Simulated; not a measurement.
# AlCo: energy landscapes, part 2 of 3

This session takes AlCo and sets out to disturb the structure and relax it again.

DFT PBEsol, scalar-relativistic, plane waves, PAW. The steps go on from the part before.

## (5) Relaxation of the disturbed structure

input.yaml

```yaml
crystal:
  lattice:
    - [2.6017713311, 0.0383192018, -0.047926597]
    - [0.0383192018, 2.9829574844, -0.0737210613]
    - [-0.047926597, -0.0737210613, 2.8830277949]
  atoms:
    - { symbol: Al, position: [-0.0002767212, 0.0015401723, -0.0024486323] }
    - { symbol: Co, position: [0.5002767212, 0.4984598277, 0.5024486323] }
basis:
  ecutwfc: 420
kpoints:
  mp_grid: { grid: [12, 12, 12] }
hamiltonian:
  xc: pbesol
scf:
  occupations: { method: gaussian, width: 0.15 }
output:
  forces: true
  stress: true
  eigenvalues: true
relax:
  adjacent_minimum: "off"
  f_tol: 0.01
  max_steps: 80
  cell: { stress_tol: 0.1 }
```

On the command line:

```bash
$ dft run input.yaml --threads 1 --pin off --max-ram 2560MiB --backend cpu --events-out ev --progress --plain --runs-dir out
```

The program printed:

```text
Warning: RAYON_NUM_THREADS=1 ignored (pool sized by the plan → 1); use --threads N
Engine: dft, x86_64-unknown-linux-gnu
Pseudopotentials: kind: paw
Pseudopotential: Al, paw, valence charge 3, recommended cutoff 420 eV (normal), Al.paw
Pseudopotential: Co, paw, valence charge 17, recommended cutoff 420 eV (normal), Co.paw
Functional definition: PBEsol
  exchange = pbesol_x
  correlation = pbesol_c
Crystal: 2 atoms, lattice volume = 22.350 Å³
Basis set: ecut = 420 eV, 433 PW (Γ), exchange–correlation on 36×40×40 points (8 copies of the dense FFT grid, shifted against one another)
Bands: 14, of which v1, the nominal top of the filled ones, is band 10 counted from 1 (9 counted from 0)
Symmetry: 1 space group operations
Space group: P1 (ITA 1), of the structure as read, at distance tolerance 2.8e-5 Å
k-points: 868 of 1728 (time reversal used)
Non-local potential: Al, projectors of the file, l = 0: 2, l = 1: 2, l = 2: 1
Non-local potential: Co, projectors of the file, l = 0: 3, l = 1: 2, l = 2: 3, l = 3: 1
PAW form: soft (Blöchl's): semilocal exchange-correlation on the pseudo side does not see the compensation charge
PAW frozen core: Al, regenerated for the run's functional, and the local potential with it (the file was generated under x = pbe(κ = 0.804, μ = 0.2195149727645171), c = pbe(β = 0.06672455060314922))
PAW frozen core: Co, regenerated for the run's functional, and the local potential with it (the file was generated under x = pbe(κ = 0.804, μ = 0.2195149727645171), c = pbe(β = 0.06672455060314922))
PAW one-centre angular grid: Al, 110 points (default); XC on 64 Gauss nodes
PAW one-centre angular grid: Co, 590 points (default); XC on 64 Gauss nodes
Initial density: superposition of atomic densities (neutral atoms: chi_scale 0, normalization atom), corrected by the library's trained network
Initial wavefunctions: pseudopotential atomic-orbital guess
Functional: x = pbesol(κ = 0.804, μ = 0.12345679012345678), c = pbesol(β = 0.046)
SCF iter   1: F=—  HF=-5618.596925 eV  |F-HF|=—  |Δ(HF+E_count)|=         —  Δρ=3.05e-2  dr2=1.27e-1  ethr=1.77e-3  ⟨swp⟩=4.2  Hψ=55886  notcnv=0
preconditioner: auto → none  [metal: Δε(μ)=0.004 eV  Ē_g=8.446 eV  σ=0.150 eV  W_gap=0.01  n_scr=6 (ndim 8)  ℏωp=27.2 eV  f_vac=0.000  D(μ)=1.09/eV (n_scr^D=8)  sad-step TF]
SCF iter   2: F=—  HF=-5618.584710 eV  |F-HF|=—  |Δ(HF+E_count)|=   1.22e-2  Δρ=1.34e-2  dr2=2.81e-2  ethr=6.36e-4  ⟨swp⟩=1.8  Hψ=20363  notcnv=0  defer=13
SCF iter   3: F=—  HF=-5618.581518 eV  |F-HF|=—  |Δ(HF+E_count)|=   3.19e-3  Δρ=1.79e-3  dr2=5.32e-4  ethr=1.41e-4  ⟨swp⟩=1.0  Hψ=12177  notcnv=0  defer=13
SCF iter   4: F=—  HF=-5618.581487 eV  |F-HF|=—  |Δ(HF+E_count)|=   3.12e-5  Δρ=3.05e-4  dr2=5.45e-6  ethr=2.66e-6  ⟨swp⟩=2.0  Hψ=13963  notcnv=0  defer=13
SCF iter   5: F=—  HF=-5618.581368 eV  |F-HF|=—  |Δ(HF+E_count)|=   1.19e-4  Δρ=9.32e-5  dr2=5.64e-7  ethr=2.72e-8  ⟨swp⟩=2.3  Hψ=17288  notcnv=0  defer=13
SCF iter   6: F=-5618.581367 eV  HF=-5618.581368 eV  |F-HF|=1.80e-8  |Δ(HF+E_count)|=   2.78e-7  Δρ=1.22e-5  dr2=1.87e-8  ethr=5.00e-10  ⟨swp⟩=5.1  Hψ=54892  notcnv=0
SCF 1 converged in 6 iterations: F = -5618.581367 eV  dr2 = 1.87e-8
relax step   1: F+E_penalty+E_count = -5618.58136750 eV  Δ(F+E_penalty+E_count) = +0.000e0 eV  max|allowed force component| = 9.334e-2 eV/Å  Δτ_max = 0.0000 Å  P = +4.229 GPa  Ω = 22.350 Å³  (6 SCF iters, dr2 threshold 1.00e-7 eV, accepted)
Crystal: 2 atoms, lattice volume = 22.410 Å³
Basis set: ecut = 420 eV, 445 PW (Γ), exchange–correlation on 36×40×40 points (8 copies of the dense FFT grid, shifted against one another)
Initial density: handed on by an earlier stage of this run
Initial wavefunctions: those handed on with the density
iter 1 solved again at ethr=4.12e-5 eV; its pass at ethr=3.10e-3 eV (dr2=8.24e-3 eV) is discarded
SCF iter   1: F=—  HF=-5618.736377 eV  |F-HF|=—  |Δ(HF+E_count)|=         —  Δρ=8.86e-3  dr2=8.53e-3  ethr=4.12e-5  ⟨swp⟩=1.4  Hψ=83213  notcnv=0
preconditioner: auto → none  [metal: Δε(μ)=0.000 eV  Ē_g=8.500 eV  σ=0.150 eV  W_gap=0.00  n_scr=6 (ndim 8)  ℏωp=27.2 eV  f_vac=0.000  D(μ)=1.00/eV (n_scr^D=6)]
SCF iter   2: F=—  HF=-5618.733127 eV  |F-HF|=—  |Δ(HF+E_count)|=   3.25e-3  Δρ=2.98e-3  dr2=8.38e-4  ethr=4.12e-5  ⟨swp⟩=1.2  Hψ=12819  notcnv=0
SCF iter   3: F=—  HF=-5618.732871 eV  |F-HF|=—  |Δ(HF+E_count)|=   2.57e-4  Δρ=5.43e-4  dr2=1.43e-5  ethr=4.19e-6  ⟨swp⟩=2.5  Hψ=18100  notcnv=0
SCF iter   4: F=—  HF=-5618.732754 eV  |F-HF|=—  |Δ(HF+E_count)|=   1.17e-4  Δρ=6.36e-5  dr2=2.06e-7  ethr=7.16e-8  ⟨swp⟩=2.3  Hψ=19124  notcnv=0
iter 5 did not close the SCF: its close was put off for the readings that it lacked (scf_convergence_deferred on its scf_iter line)
SCF iter   5: F=-5618.732754 eV  HF=-5618.732754 eV  |F-HF|=1.22e-8  |Δ(HF+E_count)|=   5.46e-8  Δρ=1.23e-5  dr2=1.29e-8  ethr=1.03e-9  ⟨swp⟩=2.3  Hψ=20376  notcnv=0
SCF iter   6: F=-5618.732754 eV  HF=-5618.732754 eV  |F-HF|=1.53e-10  |Δ(HF+E_count)|=  4.07e-10  Δρ=2.24e-6  dr2=3.85e-10  ethr=6.43e-11  ⟨swp⟩=2.3  Hψ=40296  notcnv=0
SCF 2 converged in 6 iterations: F = -5618.732754 eV  dr2 = 3.85e-10
relax step   2: F+E_penalty+E_count = -5618.73275362 eV  Δ(F+E_penalty+E_count) = -1.514e-1 eV  max|allowed force component| = 6.870e-2 eV/Å  Δτ_max = 0.0028 Å  P = +1.377 GPa  Ω = 22.410 Å³  energy of the carried Pulay correction = -4.382e-5 eV  (6 SCF iters, dr2 threshold 2.00e-7 eV, accepted)
Crystal: 2 atoms, lattice volume = 22.275 Å³
Basis set: ecut = 420 eV, 457 PW (Γ), exchange–correlation on 36×40×40 points (8 copies of the dense FFT grid, shifted against one another)
iter 1 solved again at ethr=1.99e-5 eV; its pass at ethr=3.10e-3 eV (dr2=3.99e-3 eV) is discarded
SCF iter   1: F=—  HF=-5618.773125 eV  |F-HF|=—  |Δ(HF+E_count)|=         —  Δρ=6.20e-3  dr2=4.21e-3  ethr=1.99e-5  ⟨swp⟩=2.0  Hψ=84783  notcnv=0
preconditioner: auto → none  [metal: Δε(μ)=0.001 eV  Ē_g=8.540 eV  σ=0.150 eV  W_gap=0.00  n_scr=6 (ndim 8)  ℏωp=27.3 eV  f_vac=0.000  D(μ)=0.82/eV (n_scr^D=6)]
SCF iter   2: F=—  HF=-5618.771726 eV  |F-HF|=—  |Δ(HF+E_count)|=   1.40e-3  Δρ=2.39e-3  dr2=4.90e-4  ethr=1.99e-5  ⟨swp⟩=1.2  Hψ=13322  notcnv=0
SCF iter   3: F=—  HF=-5618.771630 eV  |F-HF|=—  |Δ(HF+E_count)|=   9.57e-5  Δρ=3.59e-4  dr2=5.38e-6  ethr=2.45e-6  ⟨swp⟩=2.2  Hψ=18970  notcnv=0
SCF iter   4: F=—  HF=-5618.771517 eV  |F-HF|=—  |Δ(HF+E_count)|=   1.14e-4  Δρ=5.85e-5  dr2=1.94e-7  ethr=1.00e-9  ⟨swp⟩=5.4  Hψ=72757  notcnv=0
iter 5 did not close the SCF: its close was put off for the readings that it lacked (scf_convergence_deferred on its scf_iter line)
SCF iter   5: F=-5618.771517 eV  HF=-5618.771517 eV  |F-HF|=7.96e-10  |Δ(HF+E_count)|=   5.95e-8  Δρ=8.13e-6  dr2=3.72e-9  ethr=9.68e-10  ⟨swp⟩=2.5  Hψ=20774  notcnv=0
SCF iter   6: F=-5618.771517 eV  HF=-5618.771517 eV  |F-HF|=3.13e-10  |Δ(HF+E_count)|=   1.94e-9  Δρ=2.27e-6  dr2=4.96e-10  ethr=1.86e-11  ⟨swp⟩=2.9  Hψ=41529  notcnv=0
SCF 3 converged in 6 iterations: F = -5618.771517 eV  dr2 = 4.96e-10
relax step   3: F+E_penalty+E_count = -5618.77151674 eV  Δ(F+E_penalty+E_count) = -3.876e-2 eV  max|allowed force component| = 1.200e-2 eV/Å  Δτ_max = 0.0049 Å  P = +1.701 GPa  Ω = 22.275 Å³  energy of the carried Pulay correction = +5.552e-5 eV  (6 SCF iters, dr2 threshold 2.00e-7 eV, accepted)
[... 13 lines left out ...]
relax step   4: F+E_penalty+E_count = -5618.77381791 eV  Δ(F+E_penalty+E_count) = -2.301e-3 eV  max|allowed force component| = 1.658e-4 eV/Å  Δτ_max = 0.0009 Å  P = -0.058 GPa  Ω = 22.460 Å³  energy of the carried Pulay correction = -8.099e-5 eV  (6 SCF iters, dr2 threshold 2.00e-7 eV, accepted)
[... 13 lines left out ...]
relax step   5: F+E_penalty+E_count = -5618.77383213 eV  Δ(F+E_penalty+E_count) = -1.422e-5 eV  max|allowed force component| = 4.816e-5 eV/Å  Δτ_max = 0.0000 Å  P = +0.001 GPa  Ω = 22.454 Å³  energy of the carried Pulay correction = -7.620e-5 eV  (6 SCF iters, dr2 threshold 4.84e-8 eV, accepted)
[... 12 lines left out ...]
relax step   6: F+E_penalty+E_count = -5618.77751500 eV  Δ(F+E_penalty+E_count) = -3.683e-3 eV  max|allowed force component| = 4.812e-5 eV/Å  Δτ_max = 0.0000 Å  P = +0.351 GPa  Ω = 22.454 Å³  stress off target by 9.51e-1 GPa  SCF on the basis re-selected at this cell (its energy is not comparable with the rows above)  (6 SCF iters)
[... 14 lines left out ...]
relax step   7: F+E_penalty+E_count = -5618.77773541 eV  Δ(F+E_penalty+E_count) = -2.204e-4 eV  max|allowed force component| = 5.745e-4 eV/Å  Δτ_max = 0.0000 Å  P = +0.038 GPa  Ω = 22.490 Å³  energy of the carried Pulay correction = -2.726e-5 eV  (6 SCF iters, dr2 threshold 2.00e-7 eV, accepted)
iter 1 solved again at ethr=8.04e-9 eV; its pass at ethr=3.10e-3 eV (dr2=1.61e-6 eV) is discarded
SCF iter   1: F=—  HF=-5618.777755 eV  |F-HF|=—  |Δ(HF+E_count)|=         —  Δρ=1.42e-5  dr2=1.27e-8  ethr=8.04e-9  ⟨swp⟩=3.7  Hψ=95659  notcnv=0
preconditioner: auto → none  [metal: Δε(μ)=0.020 eV  Ē_g=8.466 eV  σ=0.150 eV  W_gap=0.07  n_scr=6 (ndim 8)  ℏωp=27.1 eV  f_vac=0.000  D(μ)=0.81/eV (n_scr^D=6)]
SCF iter   2: F=—  HF=-5618.777759 eV  |F-HF|=—  |Δ(HF+E_count)|=   3.80e-6  Δρ=5.40e-6  dr2=1.56e-9  ethr=6.35e-11  ⟨swp⟩=2.0  Hψ=17624  notcnv=0
SCF iter   3: F=—  HF=-5618.777759 eV  |F-HF|=—  |Δ(HF+E_count)|=  3.46e-11  Δρ=1.97e-6  dr2=1.63e-10  ethr=7.80e-12  ⟨swp⟩=1.9  Hψ=16242  notcnv=0
iter 4 did not close the SCF: its close was put off for the readings that it lacked (scf_convergence_deferred on its scf_iter line)
SCF iter   4: F=-5618.777759 eV  HF=-5618.777759 eV  |F-HF|=5.46e-12  |Δ(HF+E_count)|=  3.27e-11  Δρ=2.42e-7  dr2=4.74e-12  ethr=1.00e-12  ⟨swp⟩=2.7  Hψ=16617  notcnv=0
iter 5 did not close the SCF: its close was put off for the readings that it lacked (scf_convergence_deferred on its scf_iter line)
SCF iter   5: F=-5618.777759 eV  HF=-5618.777759 eV  |F-HF|=1.82e-12  |Δ(HF+E_count)|=  3.64e-12  Δρ=7.22e-8  dr2=9.36e-13  ethr=1.00e-12  ⟨swp⟩=1.0  Hψ=12152  notcnv=0
iter 6 did not close the SCF: its close was put off for the readings that it lacked (scf_convergence_deferred on its scf_iter line)
SCF iter   6: F=-5618.777759 eV  HF=-5618.777759 eV  |F-HF|=9.09e-13  |Δ(HF+E_count)|=  1.82e-12  Δρ=1.97e-8  dr2=6.95e-14  ethr=1.00e-12  ⟨swp⟩=1.0  Hψ=12152  notcnv=0
iter 7 did not close the SCF: its close was put off for the readings that it lacked (scf_convergence_deferred on its scf_iter line)
SCF iter   7: F=-5618.777759 eV  HF=-5618.777759 eV  |F-HF|=9.09e-13  |Δ(HF+E_count)|=  1.82e-12  Δρ=1.00e-8  dr2=1.88e-14  ethr=1.00e-12  ⟨swp⟩=1.0  Hψ=12152  notcnv=0
SCF iter   8: F=-5618.777759 eV  HF=-5618.777759 eV  |F-HF|=1.82e-12  |Δ(HF+E_count)|=  1.82e-12  Δρ=4.49e-9  dr2=4.05e-15  ethr=1.00e-12  ⟨swp⟩=1.1  Hψ=27869  notcnv=0
SCF 8 converged in 8 iterations: F = -5618.777759 eV  dr2 = 4.05e-15
relax step   8: F+E_penalty+E_count = -5618.77775868 eV  Δ(F+E_penalty+E_count) = -2.327e-5 eV  max|allowed force component| = 5.745e-4 eV/Å  Δτ_max = 0.0000 Å  P = +0.038 GPa  Ω = 22.490 Å³  stress off target by 5.80e-2 GPa  SCF on the basis re-selected at this cell (its energy is not comparable with the rows above)  (8 SCF iters)
basis re-selected at this cell: Δ(F+E_penalty+E_count) = -2.327e-5 eV, ΔP = +0.000 GPa vs the last step (what re-selecting the basis moved, of the pressure what is left beyond the Pulay correction that the steps carried, after the strain that the cell walked since its last selection, with what the two solves' SCF thresholds leave and, on support functions, any second-order correction that the steps lacked; it is no measure of the basis error at this ecutwfc). This SCF's stress stands 5.80e-2 GPa from its target on what of the cell is left free (relax.cell.stress_tol is 1.00e-1 GPa) and its largest allowed force component is 5.75e-4 eV/Å (relax.f_tol is 1.00e-2 eV/Å): within both
SCF converged after 8 iterations
Free energy (F): -5618.777759 eV
Harris-Foulkes:  -5618.777759 eV  (|F-HF|=1.82e-12)
Internal energy: -5618.768593 eV  (E = F + TS)
E sigma→0 (E₀):  -5618.773176 eV
Entropy (-TS):   -0.009166 eV (-4.583 meV/atom)
Fermi energy:    14.849323 eV
--- Per-component energies (eV) ---
  E_band       = -276.332284
  E_kinetic    = 484.957116
  E_local      = -3637.541599  (includes V_loc(G=0)·N_el)
  E_nonlocal   = 468.478878
  E_hartree    = 1570.476888
  E_xc         = -199.699503
  E_vxc        = -236.991007  (∫ρ·V_xc dr)
  E_paw        = -1940.346368  (= ΣΔE_a)
  E_vpaw       = -496.189533  (= ΣTr[D̂ρ^β])
  E_aug_tail   = 0.000080  (compensation charges beyond the density's cutoff)
  E_ewald      = -2365.301643
  E_core_change = 0.207558  (= ΣΔE_core)
  E_smearing   = -0.009166  (= −TS)
  E_closure    = 0.000000  (closes the sum)
  Σ components = -5618.777759   (vs F -5618.777759, Δ=0.00e0)
--- Forces (eV/Å), atoms counted from 1 ---
  atom   1  Al    -0.00010122     0.00025357    -0.00057453
  atom   2  Co     0.00010122    -0.00025357     0.00057453
  max |Σ_I F_I| component: 2.06e-9 eV/Å
--- Stress (GPa, compression-positive) ---
        0.056327      -0.003941       0.005970
       -0.003941       0.026224       0.001145
        0.005970       0.001145       0.030325
  P = ⅓ Tr σ = 0.0376 GPa (0.376 kbar)
--- Band table (eV; the first three rows and the last of 868) ---
  k-point 0: bands = ["-79.6160", "-43.0470", "-43.0470", "-43.0468", "3.5658", "11.7273", "11.7276", "14.0089", "14.0095", "14.0096", "20.9297", "20.9306", "20.9363", "23.6968"]
  k-point 1: bands = ["-79.6157", "-43.0503", "-43.0468", "-43.0466", "3.7004", "11.7149", "11.7656", "13.9346", "13.9354", "14.0174", "19.7493", "21.1171", "21.1236", "23.6749"]
  k-point 2: bands = ["-79.6150", "-43.0592", "-43.0461", "-43.0459", "4.1007", "11.6246", "11.8718", "13.7434", "13.7444", "14.0391", "17.9437", "21.6488", "21.6552", "23.6088"]
  k-point 867: bands = ["-79.6053", "-43.0862", "-43.0862", "-43.0861", "10.7798", "10.7799", "10.7800", "14.6405", "14.6411", "17.1831", "17.1833", "17.1840", "19.2508", "20.3905"]
--- Relaxed structure (6 steps of the walk, 6 accepted, 2 SCFs on fresh bases) ---
  F+E_penalty+E_count = -5618.77775868 eV   max|allowed force component| = 5.745e-4 eV/Å   (the final SCF, on the basis selected at the relaxed cell)
  cell:  # Å, volume = 22.4897 Å³
    - [2.822366907659773, 3.6425073561123424e-5, -5.5305649721310024e-5]
    - [3.5802848065713934e-5, 2.822865977763251, -9.53218764254693e-6]
    - [-5.420758641293266e-5, -1.0759270459181902e-5, 2.822798504952799]
  atoms:
    - { symbol: Al, position: [2.2798887138583044e-6, -5.716654272512841e-6, 1.2952406749042922e-5] }
    - { symbol: Co, position: [0.4999977201112861, 0.5000057166542725, 0.4999870475932511] }
```

It took 5 min on 1 thread of Intel Xeon Platinum 8259CL at 2.50GHz (Skylake/Cascade Lake), shared host; peak memory 0.7 GiB.

Step by step:

| step | E - E(step 1) (eV/cell) | largest force component (eV/Å) | pressure (GPa) | volume (Å³) |
| --- | --- | --- | --- | --- |
| 1 | 0.0000 | 0.0933 | 4.23 | 22.35 |
| 2 | -0.1514 | 0.0687 | 1.38 | 22.41 |
| 3 | -0.1902 | 0.0120 | 1.70 | 22.27 |
| 4 | -0.1925 | 0.0002 | -0.06 | 22.46 |
| 5 | -0.1925 | 0.0000 | 0.00 | 22.45 |
| 6 | -0.1961 | 0.0000 | 0.35 | 22.45 |
| 7 | -0.1964 | 0.0006 | 0.04 | 22.49 |
| 8 | -0.1964 | 0.0006 | 0.04 | 22.49 |

Step 1 is the start. Steps 6, 8 each repeat the geometry before them on a plane-wave basis chosen anew, so the energy can jump there without any move.

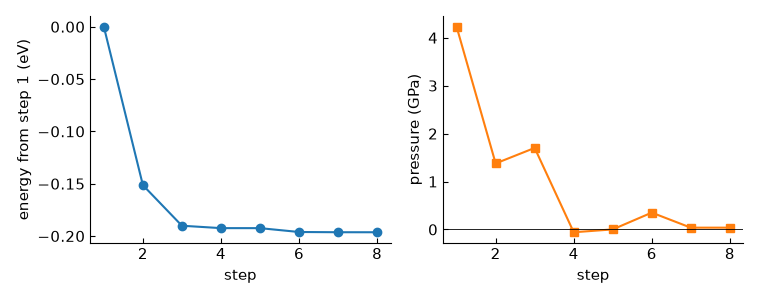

Energy and pressure along the relaxation.

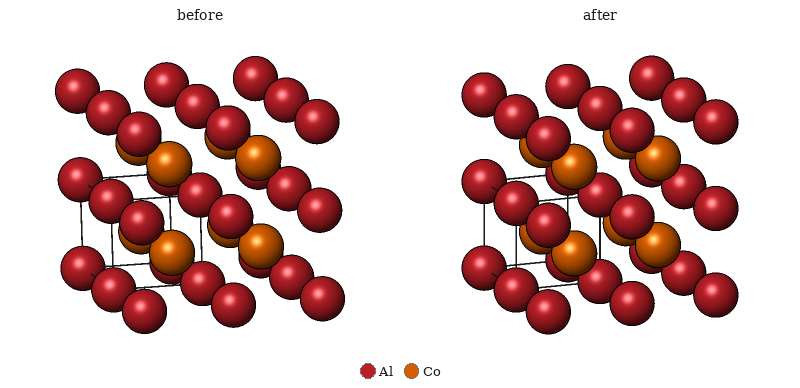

Before and after, at one scale.

|  | before | after | change |
| --- | --- | --- | --- |
| a (Å) | 2.602 | 2.822 | +8.4 % |
| b (Å) | 2.984 | 2.823 | -5.4 % |
| c (Å) | 2.884 | 2.823 | -2.1 % |
| α (°) | 92.89 | 90.00 | -3.1 % |
| β (°) | 92.03 | 90.00 | -2.2 % |
| γ (°) | 88.39 | 90.00 | +1.8 % |
| volume (Å³/atom) | 11.18 | 11.24 | +0.6 % |
| shortest distance (Å) | 2.397 | 2.444 | +2.0 % |
| space group (0.01 Å) | P1 | Pm-3m | changed |

## (6) The disturbance

Atom 1 moved 0.15 Å. Displacements in the unstrained cell, with the mean shift removed:

| atom | ux (Å) | uy (Å) | uz (Å) |
| --- | --- | --- | --- |
| Al1 | 0.039 | -0.046 | -0.045 |
| Co2 | -0.039 | 0.046 | 0.045 |

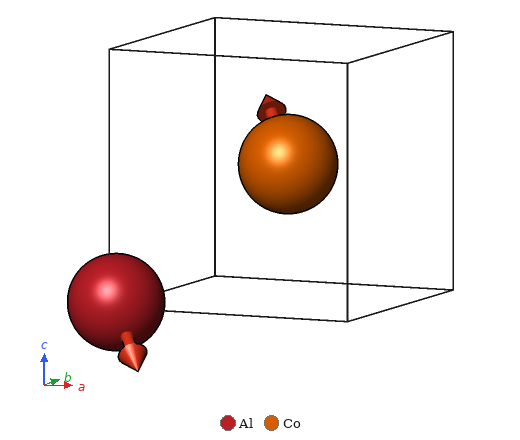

The displacements as arrows, enlarged. Each atom of the cell is drawn once.

## (7) The disturbed cell, one point

input.yaml

```yaml
crystal:
  lattice:
    - [2.8225855368, 0.0, 0.0]
    - [0.0, 2.8225855368, 0.0]
    - [0.0, 0.0, 2.8225855368]
  atoms:
    - { symbol: Al, position: [0.0136560412, -0.0164336449, -0.0157951329] }
    - { symbol: Co, position: [0.4863439588, 0.5164336449, 0.5157951329] }
basis:
  ecutwfc: 420
kpoints:
  mp_grid: { grid: [12, 12, 12] }
hamiltonian:
  xc: pbesol
scf:
  occupations: { method: gaussian, width: 0.15 }
output:
  forces: true
  stress: true
  eigenvalues: true
```

On the command line:

```bash
$ dft run input.yaml --threads 1 --pin off --max-ram 2560MiB --backend cpu --events-out ev --progress --plain --runs-dir out
```

The program printed, cut to the lines that bear on the results:

```text
Warning: RAYON_NUM_THREADS=1 ignored (pool sized by the plan → 1); use --threads N
[...]
[... 4 set-up lines as earlier in the session ...]
[...]
Crystal: 2 atoms, lattice volume = 22.488 Å³
[...]
  atom   2  Co     0.63779169    -0.76107137    -0.73301228
[...]
--- Stress (GPa, compression-positive) ---
        2.009701      -1.343462      -1.294262
       -1.343462       1.827886       1.542858
       -1.294262       1.542858       1.872104
  P = ⅓ Tr σ = 1.9032 GPa (19.032 kbar)
--- Band table (eV; the first three rows and the last of 868) ---
  k-point 0: bands = ["-79.6218", "-43.0632", "-43.0514", "-43.0495", "3.5715", "11.7012", "11.7044", "13.9637", "14.0034", "14.0044", "20.9122", "20.9188", "21.0005", "23.7453"]
[...]
```

Wall time 36 s (1 thread of Intel Xeon Platinum 8259CL at 2.50GHz (Skylake/Cascade Lake), shared host); peak memory 0.66 GiB.

[end of part 2 of 3]
